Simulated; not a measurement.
# SnSe2: how well frozen cores do

The same cell of SnSe2 is computed with all-electron LAPW, PAW with frozen cores and datasets made for this crystal, to set the results side by side. The cell is first relaxed from a guess with PAW; it needn't be the stable phase of this composition.

Program: an electronic-structure code. Level of theory: DFT PBE, scalar-relativistic. These are calculated values, not measurements.

**The experiment to reproduce.**

From a printed reference work, data compilation, for a bulk crystal of SnSe2: lattice constant a 3.811 Å.

From “Spacing Dependent and Doping Independent Superconductivity in Intercalated 1T Two Dimensional SnSe2”, 2019, arxiv:1903.08036, for a powder of SnSe2: lattice constant c 6.137 Å.

The results are compared with them further down.

### 1 The starting structure

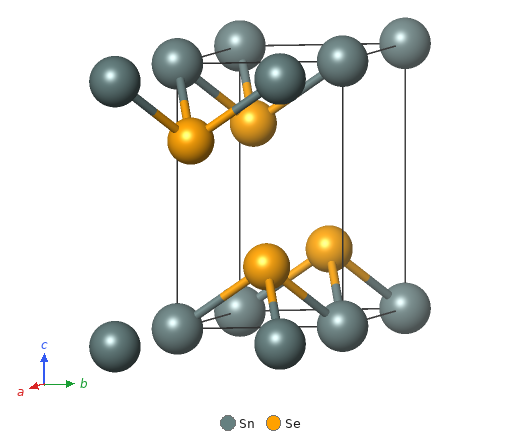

The starting structure, seen slightly off an axis (tin teal, selenium orange). 2×1×1 cells are drawn. Atoms on the faces are drawn again on the opposite ones.

As a file:

```cif
data_structure
_symmetry_space_group_name_H-M 'P-3m1'
_symmetry_Int_Tables_number 164
_cell_length_a 3.7676
_cell_length_b 3.7676
_cell_length_c 6.0282
_cell_angle_alpha 90.000
_cell_angle_beta 90.000
_cell_angle_gamma 120.000
_cell_volume 74.10
loop_
_atom_site_label
_atom_site_type_symbol
_atom_site_symmetry_multiplicity
_atom_site_Wyckoff_symbol
_atom_site_fract_x
_atom_site_fract_y
_atom_site_fract_z
_atom_site_occupancy
Sn1 Sn 1 a 0.00000 0.00000 0.00000 1
Se1 Se 2 d 0.33333 0.66667 0.25000 1
```

The file gives the conventional cell by its symmetry; the runs use the cell typed in the input.

Atoms are numbered in the order of the input: Sn1, Se2, Se3.

### 2 Relaxing the guess with PAW

File input.yaml:

```yaml
crystal:
  lattice:
    - [3.7676017037, 0.0, 0.0]
    - [-1.8838008518, 3.2628387867, 0.0]
    - [0.0, 0.0, 6.0281627259]
  atoms:
    - { symbol: Sn, position: [0.0, 0.0, 0.0] }
    - { symbol: Se, position: [0.3333333333, 0.6666666667, 0.25] }
    - { symbol: Se, position: [0.6666666667, 0.3333333333, 0.75] }
kpoints:
  mp_grid: { grid: [11, 11, 6] }
scf:
  occupations: { method: fermi_dirac, width: 0.05 }
hamiltonian:
  xc: pbe
  pseudopotentials: { kind: paw }
output:
  forces: true
  stress: true
relax:
  f_tol: 0.005
  max_steps: 80
  cell: {}
```

On the command line:

```console
> dft run input.yaml --threads 1 --pin off --max-ram 3072MiB --backend cpu --events-out ev --progress --plain --runs-dir out
```

The log of the run:

```text
Engine: dft
Pseudopotentials: kind: paw
Pseudopotential: Sn, paw, valence charge 14, recommended cutoff 420 eV (normal)
Pseudopotential: Se, paw, valence charge 16, recommended cutoff 420 eV (normal)
Functional definition: PBE
  parameter kappa = 0.804
  parameter beta = 0.06672455060314922
  exchange = pbe_x(kappa = kappa, mu = beta*pi^2/3)
  correlation = pbe_c(beta = beta)
Crystal: 3 atoms, lattice volume = 74.105 Å³
Basis set: ecut = 420 eV, 1461 PW (Γ), exchange–correlation on 54×54×90 points (8 copies of the dense FFT grid, shifted against one another)
Bands: 28, of which v1, the nominal top of the filled ones, is band 23 counted from 1 (22 counted from 0)
Symmetry: 12 space group operations
Space group: P-3m1 (ITA 164), of the structure as read, at distance tolerance 4.2e-5 Å
k-points: 84 of 726
Non-local potential: Sn, projectors of the file, l = 0: 2, l = 1: 2, l = 2: 2, l = 3: 2
Non-local potential: Se, projectors of the file, l = 0: 2, l = 1: 2, l = 2: 3, l = 3: 1
PAW form: soft (Blöchl's): semilocal exchange-correlation on the pseudo side does not see the compensation charge
PAW one-centre angular grid: Sn, 590 points (default); XC on 64 Gauss nodes
PAW one-centre angular grid: Se, 590 points (default); XC on 64 Gauss nodes
Initial density: superposition of atomic densities (neutral atoms: chi_scale 0, normalization atom), corrected by the library's trained network
Initial wavefunctions: pseudopotential atomic-orbital guess
Functional: x = pbe(κ = 0.804, μ = 0.2195149727645171), c = pbe(β = 0.06672455060314922)
SCF iter   1: F=—  HF=-16963.147242 eV  |F-HF|=—  |Δ(HF+E_count)|=         —  Δρ=1.51e-3  dr2=1.85e-3  ethr=1.77e-3  ⟨swp⟩=6.5  Hψ=10449  notcnv=0
preconditioner: auto → Resta (q_TF=auto, 2.520 Å⁻¹)  ε∞=2.8  [insulator: Δε(μ)=0.723 eV  Ē_g=16.423 eV  σ=0.050 eV  W_gap=1.00  n_scr=22 (ndim 8)  ℏωp=22.0 eV  f_vac=0.066  D(μ)=0.00/eV (n_scr^D=0)  ε∞_Penn≈2.8]
SCF iter   2: F=—  HF=-16963.146100 eV  |F-HF|=—  |Δ(HF+E_count)|=   1.14e-3  Δρ=7.33e-4  dr2=2.58e-4  ethr=4.02e-6  ⟨swp⟩=2.8  Hψ=4846  notcnv=0  defer=6
SCF iter   3: F=—  HF=-16963.146206 eV  |F-HF|=—  |Δ(HF+E_count)|=   1.06e-4  Δρ=3.05e-4  dr2=3.65e-5  ethr=5.61e-7  ⟨swp⟩=2.0  Hψ=4228  notcnv=0  defer=6
SCF iter   4: F=—  HF=-16963.146223 eV  |F-HF|=—  |Δ(HF+E_count)|=   1.73e-5  Δρ=9.74e-5  dr2=4.55e-6  ethr=7.92e-8  ⟨swp⟩=3.0  Hψ=3828  notcnv=0  defer=6
SCF iter   5: F=—  HF=-16963.146227 eV  |F-HF|=—  |Δ(HF+E_count)|=   4.00e-6  Δρ=1.80e-5  dr2=2.74e-7  ethr=9.90e-9  ⟨swp⟩=2.0  Hψ=3216  notcnv=0  defer=6
SCF iter   6: F=-16963.146227 eV  HF=-16963.146227 eV  |F-HF|=4.00e-8  |Δ(HF+E_count)|=   2.56e-7  Δρ=6.82e-6  dr2=4.24e-8  ethr=2.17e-10  ⟨swp⟩=4.4  Hψ=8379  notcnv=0
SCF 1 converged in 6 iterations: F = -16963.146227 eV  dr2 = 4.24e-8
relax step   1: F+E_penalty+E_count = -16963.14622736 eV  Δ(F+E_penalty+E_count) = +0.000e0 eV  max|allowed force component| = 1.184e0 eV/Å  Δτ_max = 0.0000 Å  P = +8.876 GPa  Ω = 74.105 Å³  (6 SCF iters, dr2 threshold 1.00e-7 eV, accepted)
Crystal: 3 atoms, lattice volume = 83.415 Å³
Basis set: ecut = 420 eV, 1653 PW (Γ), exchange–correlation on 54×54×90 points (8 copies of the dense FFT grid, shifted against one another)
Initial density: handed on by an earlier stage of this run
Initial wavefunctions: those handed on with the density
iter 1 solved again at ethr=2.09e-4 eV; its pass at ethr=3.10e-3 eV (dr2=9.60e-2 eV) is discarded
SCF iter   1: F=—  HF=-16963.176502 eV  |F-HF|=—  |Δ(HF+E_count)|=         —  Δρ=1.15e-2  dr2=9.65e-2  ethr=2.09e-4  ⟨swp⟩=1.0  Hψ=14780  notcnv=0
preconditioner: auto → LDOS  [metal: Δε(μ)=0.098 eV  Ē_g=15.435 eV  σ=0.050 eV  W_gap=0.45  n_scr=22 (ndim 8)  ℏωp=20.7 eV  f_vac=0.065  D(μ)=0.48/eV (n_scr^D=2)  β→1.0]
SCF iter   2: F=—  HF=-16963.165005 eV  |F-HF|=—  |Δ(HF+E_count)|=   1.15e-2  Δρ=4.92e-3  dr2=2.94e-2  ethr=2.09e-4  ⟨swp⟩=3.0  Hψ=5115  notcnv=0
SCF iter   3: F=—  HF=-16963.157652 eV  |F-HF|=—  |Δ(HF+E_count)|=   7.35e-3  Δρ=1.82e-3  dr2=1.35e-2  ethr=6.39e-5  ⟨swp⟩=3.0  Hψ=5099  notcnv=0
SCF iter   4: F=—  HF=-16963.154557 eV  |F-HF|=—  |Δ(HF+E_count)|=   3.10e-3  Δρ=3.26e-4  dr2=9.01e-5  ethr=2.94e-5  ⟨swp⟩=2.0  Hψ=3280  notcnv=0  defer=1
SCF iter   5: F=—  HF=-16963.154563 eV  |F-HF|=—  |Δ(HF+E_count)|=   5.78e-6  Δρ=8.36e-5  dr2=8.52e-6  ethr=1.96e-7  ⟨swp⟩=2.0  Hψ=3558  notcnv=0  defer=1
SCF iter   6: F=—  HF=-16963.154563 eV  |F-HF|=—  |Δ(HF+E_count)|=   4.31e-7  Δρ=2.31e-5  dr2=3.51e-7  ethr=1.85e-8  ⟨swp⟩=2.2  Hψ=3757  notcnv=0  defer=1
SCF iter   7: F=-16963.154563 eV  HF=-16963.154563 eV  |F-HF|=1.64e-8  |Δ(HF+E_count)|=   1.30e-8  Δρ=5.01e-6  dr2=2.44e-8  ethr=6.52e-10  ⟨swp⟩=5.0  Hψ=10010  notcnv=0
SCF 2 converged in 7 iterations: F = -16963.154563 eV  dr2 = 2.44e-8
relax step   2: F+E_penalty+E_count = -16963.15456347 eV  Δ(F+E_penalty+E_count) = -8.336e-3 eV  max|allowed force component| = 1.210e0 eV/Å  Δτ_max = 0.1617 Å  P = -4.007 GPa  Ω = 83.415 Å³  energy of the carried Pulay correction = -2.353e-3 eV  (7 SCF iters, dr2 threshold 3.00e-7 eV, accepted)
Crystal: 3 atoms, lattice volume = 85.198 Å³
Basis set: ecut = 420 eV, 1701 PW (Γ), exchange–correlation on 54×54×90 points (8 copies of the dense FFT grid, shifted against one another)
iter 1 solved again at ethr=2.03e-4 eV; its pass at ethr=3.10e-3 eV (dr2=9.32e-2 eV) is discarded
SCF iter   1: F=—  HF=-16963.375045 eV  |F-HF|=—  |Δ(HF+E_count)|=         —  Δρ=9.05e-3  dr2=9.31e-2  ethr=2.03e-4  ⟨swp⟩=1.1  Hψ=13428  notcnv=0
preconditioner: auto → Resta (q_TF=auto, 2.462 Å⁻¹)  ε∞=2.7  [insulator: Δε(μ)=0.516 eV  Ē_g=15.739 eV  σ=0.050 eV  W_gap=0.99  n_scr=22 (ndim 8)  ℏωp=20.5 eV  f_vac=0.097  D(μ)=0.01/eV (n_scr^D=0)  ε∞_Penn≈2.7]
SCF iter   2: F=—  HF=-16963.350103 eV  |F-HF|=—  |Δ(HF+E_count)|=   2.49e-2  Δρ=4.20e-3  dr2=1.56e-2  ethr=2.02e-4  ⟨swp⟩=3.0  Hψ=3536  notcnv=0
SCF iter   3: F=—  HF=-16963.346291 eV  |F-HF|=—  |Δ(HF+E_count)|=   3.81e-3  Δρ=1.25e-3  dr2=1.88e-3  ethr=3.39e-5  ⟨swp⟩=2.0  Hψ=4702  notcnv=0
SCF iter   4: F=—  HF=-16963.345844 eV  |F-HF|=—  |Δ(HF+E_count)|=   4.47e-4  Δρ=4.71e-4  dr2=2.27e-4  ethr=4.09e-6  ⟨swp⟩=2.0  Hψ=4333  notcnv=0
SCF iter   5: F=—  HF=-16963.345924 eV  |F-HF|=—  |Δ(HF+E_count)|=   7.99e-5  Δρ=1.82e-4  dr2=2.84e-5  ethr=4.94e-7  ⟨swp⟩=2.2  Hψ=3043  notcnv=0
SCF iter   6: F=—  HF=-16963.345944 eV  |F-HF|=—  |Δ(HF+E_count)|=   1.96e-5  Δρ=3.26e-5  dr2=8.18e-7  ethr=6.18e-8  ⟨swp⟩=2.6  Hψ=3979  notcnv=0
SCF iter   7: F=-16963.345945 eV  HF=-16963.345945 eV  |F-HF|=1.63e-8  |Δ(HF+E_count)|=   1.18e-6  Δρ=1.04e-5  dr2=8.88e-8  ethr=6.52e-10  ⟨swp⟩=5.0  Hψ=10168  notcnv=0
SCF 3 converged in 7 iterations: F = -16963.345945 eV  dr2 = 8.88e-8
relax step   3: F+E_penalty+E_count = -16963.34594493 eV  Δ(F+E_penalty+E_count) = -1.914e-1 eV  max|allowed force component| = 7.908e-2 eV/Å  Δτ_max = 0.1490 Å  P = -1.554 GPa  Ω = 85.198 Å³  energy of the carried Pulay correction = -2.773e-3 eV  (7 SCF iters, dr2 threshold 3.00e-7 eV, accepted)
[... from here on, the SCF cycles and remarks between the steps are left out ...]
relax step   4: F+E_penalty+E_count = -16963.37749189 eV  Δ(F+E_penalty+E_count) = -3.155e-2 eV  max|allowed force component| = 1.584e-2 eV/Å  Δτ_max = 0.0114 Å  P = -0.048 GPa  Ω = 83.390 Å³  energy of the carried Pulay correction = -2.347e-3 eV  (6 SCF iters, dr2 threshold 3.00e-7 eV, accepted)
relax step   5: F+E_penalty+E_count = -16963.38702545 eV  Δ(F+E_penalty+E_count) = -9.534e-3 eV  max|allowed force component| = 2.123e-2 eV/Å  Δτ_max = 0.0302 Å  P = +0.454 GPa  Ω = 84.169 Å³  energy of the carried Pulay correction = -2.532e-3 eV  (5 SCF iters, dr2 threshold 3.00e-7 eV, accepted)
relax step   6: F+E_penalty+E_count = -16963.39051726 eV  Δ(F+E_penalty+E_count) = -3.492e-3 eV  max|allowed force component| = 1.635e-2 eV/Å  Δτ_max = 0.0291 Å  P = +0.352 GPa  Ω = 85.841 Å³  energy of the carried Pulay correction = -2.921e-3 eV  (5 SCF iters, dr2 threshold 3.00e-7 eV, accepted)
relax step   7: F+E_penalty+E_count = -16963.39200735 eV  Δ(F+E_penalty+E_count) = -1.490e-3 eV  max|allowed force component| = 4.891e-3 eV/Å  Δτ_max = 0.0241 Å  P = +0.018 GPa  Ω = 87.686 Å³  energy of the carried Pulay correction = -3.342e-3 eV  (5 SCF iters, dr2 threshold 3.00e-7 eV, accepted)
relax step   8: F+E_penalty+E_count = -16963.39203101 eV  Δ(F+E_penalty+E_count) = -2.366e-5 eV  max|allowed force component| = 7.802e-3 eV/Å  Δτ_max = 0.0126 Å  P = +0.025 GPa  Ω = 88.393 Å³  energy of the carried Pulay correction = -3.501e-3 eV  (8 SCF iters, accepted)
relax step   9: F+E_penalty+E_count = -16963.39203009 eV  Δ(F+E_penalty+E_count) = +9.269e-7 eV  max|allowed force component| = 1.436e-3 eV/Å  Δτ_max = 0.0002 Å  P = -0.003 GPa  Ω = 88.431 Å³  energy of the carried Pulay correction = -3.510e-3 eV  (4 SCF iters, dr2 threshold 3.80e-9 eV, accepted)
relax step  10: F+E_penalty+E_count = -16963.39657636 eV  Δ(F+E_penalty+E_count) = -4.546e-3 eV  max|allowed force component| = 4.193e-3 eV/Å  Δτ_max = 0.0000 Å  P = +0.021 GPa  Ω = 88.431 Å³  stress off target by 8.29e-2 GPa  SCF on the basis re-selected at this cell (its energy is not comparable with the rows above)  (8 SCF iters)
relax step  11: F+E_penalty+E_count = -16963.39684715 eV  Δ(F+E_penalty+E_count) = -2.708e-4 eV  max|allowed force component| = 1.174e-3 eV/Å  Δτ_max = 0.0111 Å  P = +0.021 GPa  Ω = 89.097 Å³  energy of the carried Pulay correction = -1.209e-4 eV  (6 SCF iters, dr2 threshold 1.72e-8 eV, accepted)
relax step  12: F+E_penalty+E_count = -16963.39696425 eV  Δ(F+E_penalty+E_count) = -1.171e-4 eV  max|allowed force component| = 4.570e-3 eV/Å  Δτ_max = 0.0215 Å  P = +0.026 GPa  Ω = 90.422 Å³  energy of the carried Pulay correction = -3.628e-4 eV  (7 SCF iters, dr2 threshold 1.03e-8 eV, accepted)
relax step  13: F+E_penalty+E_count = -16963.39692146 eV  Δ(F+E_penalty+E_count) = +4.278e-5 eV  max|allowed force component| = 1.002e-3 eV/Å  Δτ_max = 0.0052 Å  P = +0.008 GPa  Ω = 90.787 Å³  energy of the carried Pulay correction = -4.298e-4 eV  (8 SCF iters, accepted)
iter 1 solved again at ethr=1.47e-7 eV; its pass at ethr=3.10e-3 eV (dr2=6.76e-5 eV) is discarded
SCF iter   1: F=—  HF=-16963.389219 eV  |F-HF|=—  |Δ(HF+E_count)|=         —  Δρ=4.86e-4  dr2=6.69e-6  ethr=1.47e-7  ⟨swp⟩=3.1  Hψ=16702  notcnv=0
preconditioner: auto → Resta (q_TF=auto, 2.436 Å⁻¹)  ε∞=2.6  [insulator: Δε(μ)=0.746 eV  Ē_g=15.876 eV  σ=0.050 eV  W_gap=1.00  n_scr=22 (ndim 8)  ℏωp=19.9 eV  f_vac=0.196  D(μ)=0.00/eV (n_scr^D=0)  ε∞_Penn≈2.6]
SCF iter   2: F=—  HF=-16963.395216 eV  |F-HF|=—  |Δ(HF+E_count)|=   6.00e-3  Δρ=2.45e-4  dr2=1.37e-6  ethr=1.45e-8  ⟨swp⟩=2.7  Hψ=3133  notcnv=0
SCF iter   3: F=—  HF=-16963.397150 eV  |F-HF|=—  |Δ(HF+E_count)|=   1.93e-3  Δρ=7.70e-5  dr2=2.17e-7  ethr=2.98e-9  ⟨swp⟩=2.0  Hψ=3028  notcnv=0
SCF iter   4: F=—  HF=-16963.397366 eV  |F-HF|=—  |Δ(HF+E_count)|=   2.16e-4  Δρ=1.06e-5  dr2=2.67e-8  ethr=4.72e-10  ⟨swp⟩=2.0  Hψ=3028  notcnv=0
SCF iter   5: F=—  HF=-16963.397370 eV  |F-HF|=—  |Δ(HF+E_count)|=   3.99e-6  Δρ=1.03e-6  dr2=1.17e-9  ethr=5.81e-11  ⟨swp⟩=2.1  Hψ=2923  notcnv=0
SCF iter   6: F=—  HF=-16963.397370 eV  |F-HF|=—  |Δ(HF+E_count)|=   1.84e-8  Δρ=2.87e-7  dr2=2.05e-10  ethr=2.53e-12  ⟨swp⟩=3.0  Hψ=4488  notcnv=0
SCF iter   7: F=-16963.397370 eV  HF=-16963.397370 eV  |F-HF|=6.91e-11  |Δ(HF+E_count)|=  1.96e-10  Δρ=1.05e-7  dr2=1.92e-11  ethr=1.00e-12  ⟨swp⟩=4.7  Hψ=12243  notcnv=0
SCF 14 converged in 7 iterations: F = -16963.397370 eV  dr2 = 1.92e-11
relax step  14: F+E_penalty+E_count = -16963.39736960 eV  Δ(F+E_penalty+E_count) = -4.481e-4 eV  max|allowed force component| = 7.396e-4 eV/Å  Δτ_max = 0.0000 Å  P = +0.007 GPa  Ω = 90.787 Å³  stress off target by 1.02e-2 GPa  SCF on the basis re-selected at this cell (its energy is not comparable with the rows above)  (7 SCF iters)
basis re-selected at this cell: Δ(F+E_penalty+E_count) = -4.481e-4 eV, ΔP = -0.001 GPa vs the last step (what re-selecting the basis moved, of the pressure what is left beyond the Pulay correction that the steps carried, after the strain that the cell walked since its last selection, with what the two solves' SCF thresholds leave and, on support functions, any second-order correction that the steps lacked; it is no measure of the basis error at this ecutwfc). This SCF's stress stands 1.02e-2 GPa from its target on what of the cell is left free (relax.cell.stress_tol is 5.00e-2 GPa) and its largest allowed force component is 7.40e-4 eV/Å (relax.f_tol is 5.00e-3 eV/Å): within both
SCF converged after 7 iterations
Free energy (F): -16963.397370 eV
Harris-Foulkes:  -16963.397370 eV  (|F-HF|=6.91e-11)
Internal energy: -16963.397329 eV  (E = F + TS)
E sigma→0 (E₀):  -16963.397350 eV
Entropy (-TS):   -0.000040 eV (-0.013 meV/atom)
Fermi energy:    6.289886 eV
--- Per-component energies (eV) ---
  E_band       = -950.924368
  E_kinetic    = 422.913860
  E_local      = -7030.764298  (includes V_loc(G=0)·N_el)
  E_nonlocal   = -1222.382029
  E_hartree    = 3547.139797
  E_xc         = -588.815045
  E_vxc        = -289.918801  (∫ρ·V_xc dr)
  E_paw        = -7963.792839  (= ΣΔE_a)
  E_vpaw       = 74.948194  (= ΣTr[D̂ρ^β])
  E_aug_tail   = -0.001202  (compensation charges beyond the density's cutoff)
  E_ewald      = -4127.695573
  E_smearing   = -0.000040  (= −TS)
  E_closure    = 0.000000  (closes the sum)
  Σ components = -16963.397370   (vs F -16963.397370, Δ=0.00e0)
--- Forces (eV/Å), atoms counted from 1 ---
  atom   1  Sn     0.00000000     0.00000000     0.00000000
  atom   2  Se     0.00000000     0.00000000     0.00073963
  atom   3  Se    -0.00000000    -0.00000000    -0.00073963
  max |Σ_I F_I| component: 4.63e-18 eV/Å
--- Stress (GPa, compression-positive) ---
        0.005345       0.000000       0.000000
       -0.000000       0.005345      -0.000000
        0.000000      -0.000000       0.010227
  P = ⅓ Tr σ = 0.0070 GPa (0.070 kbar)
--- Relaxed structure (12 steps of the walk, 12 accepted, 2 SCFs on fresh bases) ---
  F+E_penalty+E_count = -16963.39736960 eV   max|allowed force component| = 7.396e-4 eV/Å   (the final SCF, on the basis selected at the relaxed cell)
  cell:  # Å, volume = 90.7874 Å³
    - [3.871646415439072, -2.966468679503228e-11, 6.219079591881623e-33]
    - [-1.9358232076938457, 3.3529441502560293, -1.3881301625188163e-32]
    - [9.950527346894832e-33, -1.9901054693789658e-32, 6.993641919703429]
  atoms:
    - { symbol: Sn, position: [2.8655491809217518e-33, 2.1634744123723058e-33, -7.906648457422892e-82] }
    - { symbol: Se, position: [0.33333333333333337, 0.6666666666666665, 0.22800985346634486] }
    - { symbol: Se, position: [0.6666666666666665, 0.33333333333333326, 0.7719901465336552] }
```

It took 69 s on 1 thread, shared host.

The steps of the relaxation:

| step | energy from step 1 (eV/cell) | largest force component (eV/Å) | pressure (GPa) | volume (Å³) |
| --- | --- | --- | --- | --- |
| 1 | 0.0000 | 1.1835 | 8.88 | 74.10 |
| 2 | -0.0083 | 1.2101 | -4.01 | 83.41 |
| 3 | -0.1997 | 0.0791 | -1.55 | 85.20 |
| 4 | -0.2313 | 0.0158 | -0.05 | 83.39 |
| 5 | -0.2408 | 0.0212 | 0.45 | 84.17 |
| 6 | -0.2443 | 0.0163 | 0.35 | 85.84 |
| 7 | -0.2458 | 0.0049 | 0.02 | 87.69 |
| 8 | -0.2458 | 0.0078 | 0.03 | 88.39 |
| 9 | -0.2458 | 0.0014 | 0.00 | 88.43 |
| 10 | -0.2503 | 0.0042 | 0.02 | 88.43 |
| 11 | -0.2506 | 0.0012 | 0.02 | 89.10 |
| 12 | -0.2507 | 0.0046 | 0.03 | 90.42 |
| 13 | -0.2507 | 0.0010 | 0.01 | 90.79 |
| 14 | -0.2511 | 0.0007 | 0.01 | 90.79 |

Step 1 is the start. Steps 10, 14 each repeat the geometry before them on a plane-wave basis chosen anew, so the energy can jump there without any move.

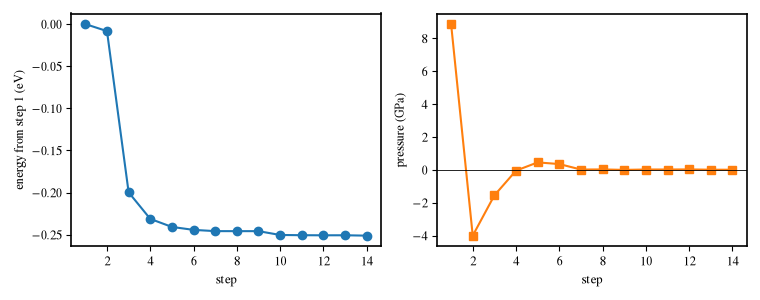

Energy and pressure along the relaxation.

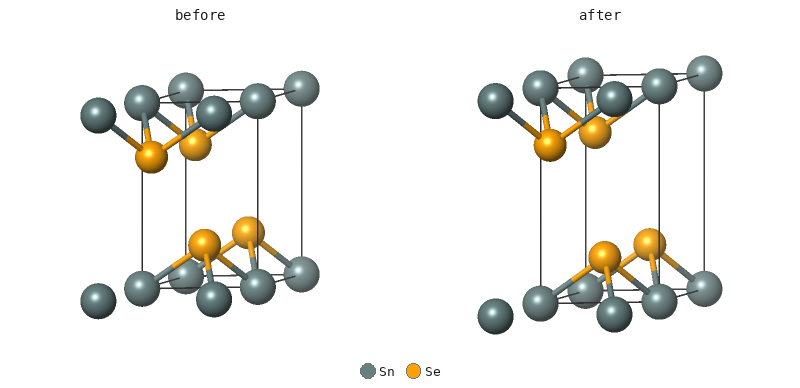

Before and after, at one scale.

|  | before | after | change |
| --- | --- | --- | --- |
| a (Å) | 3.768 | 3.872 | +2.8 % |
| b (Å) | 3.768 | 3.872 | +2.8 % |
| c (Å) | 6.028 | 6.994 | +16.0 % |
| volume (Å³/atom) | 24.70 | 30.26 | +22.5 % |
| shortest distance (Å) | 2.646 | 2.746 | +3.8 % |
| space group (0.01 Å) | P-3m1 | P-3m1 | same |

The end holds layers, chains or molecules that no bond joins, and this functional has no dispersion term, so the space between them comes out too large.

The run keeps the 12 symmetry operations of the start, so it could not have lowered the symmetry.

[end of part 1 of 2]
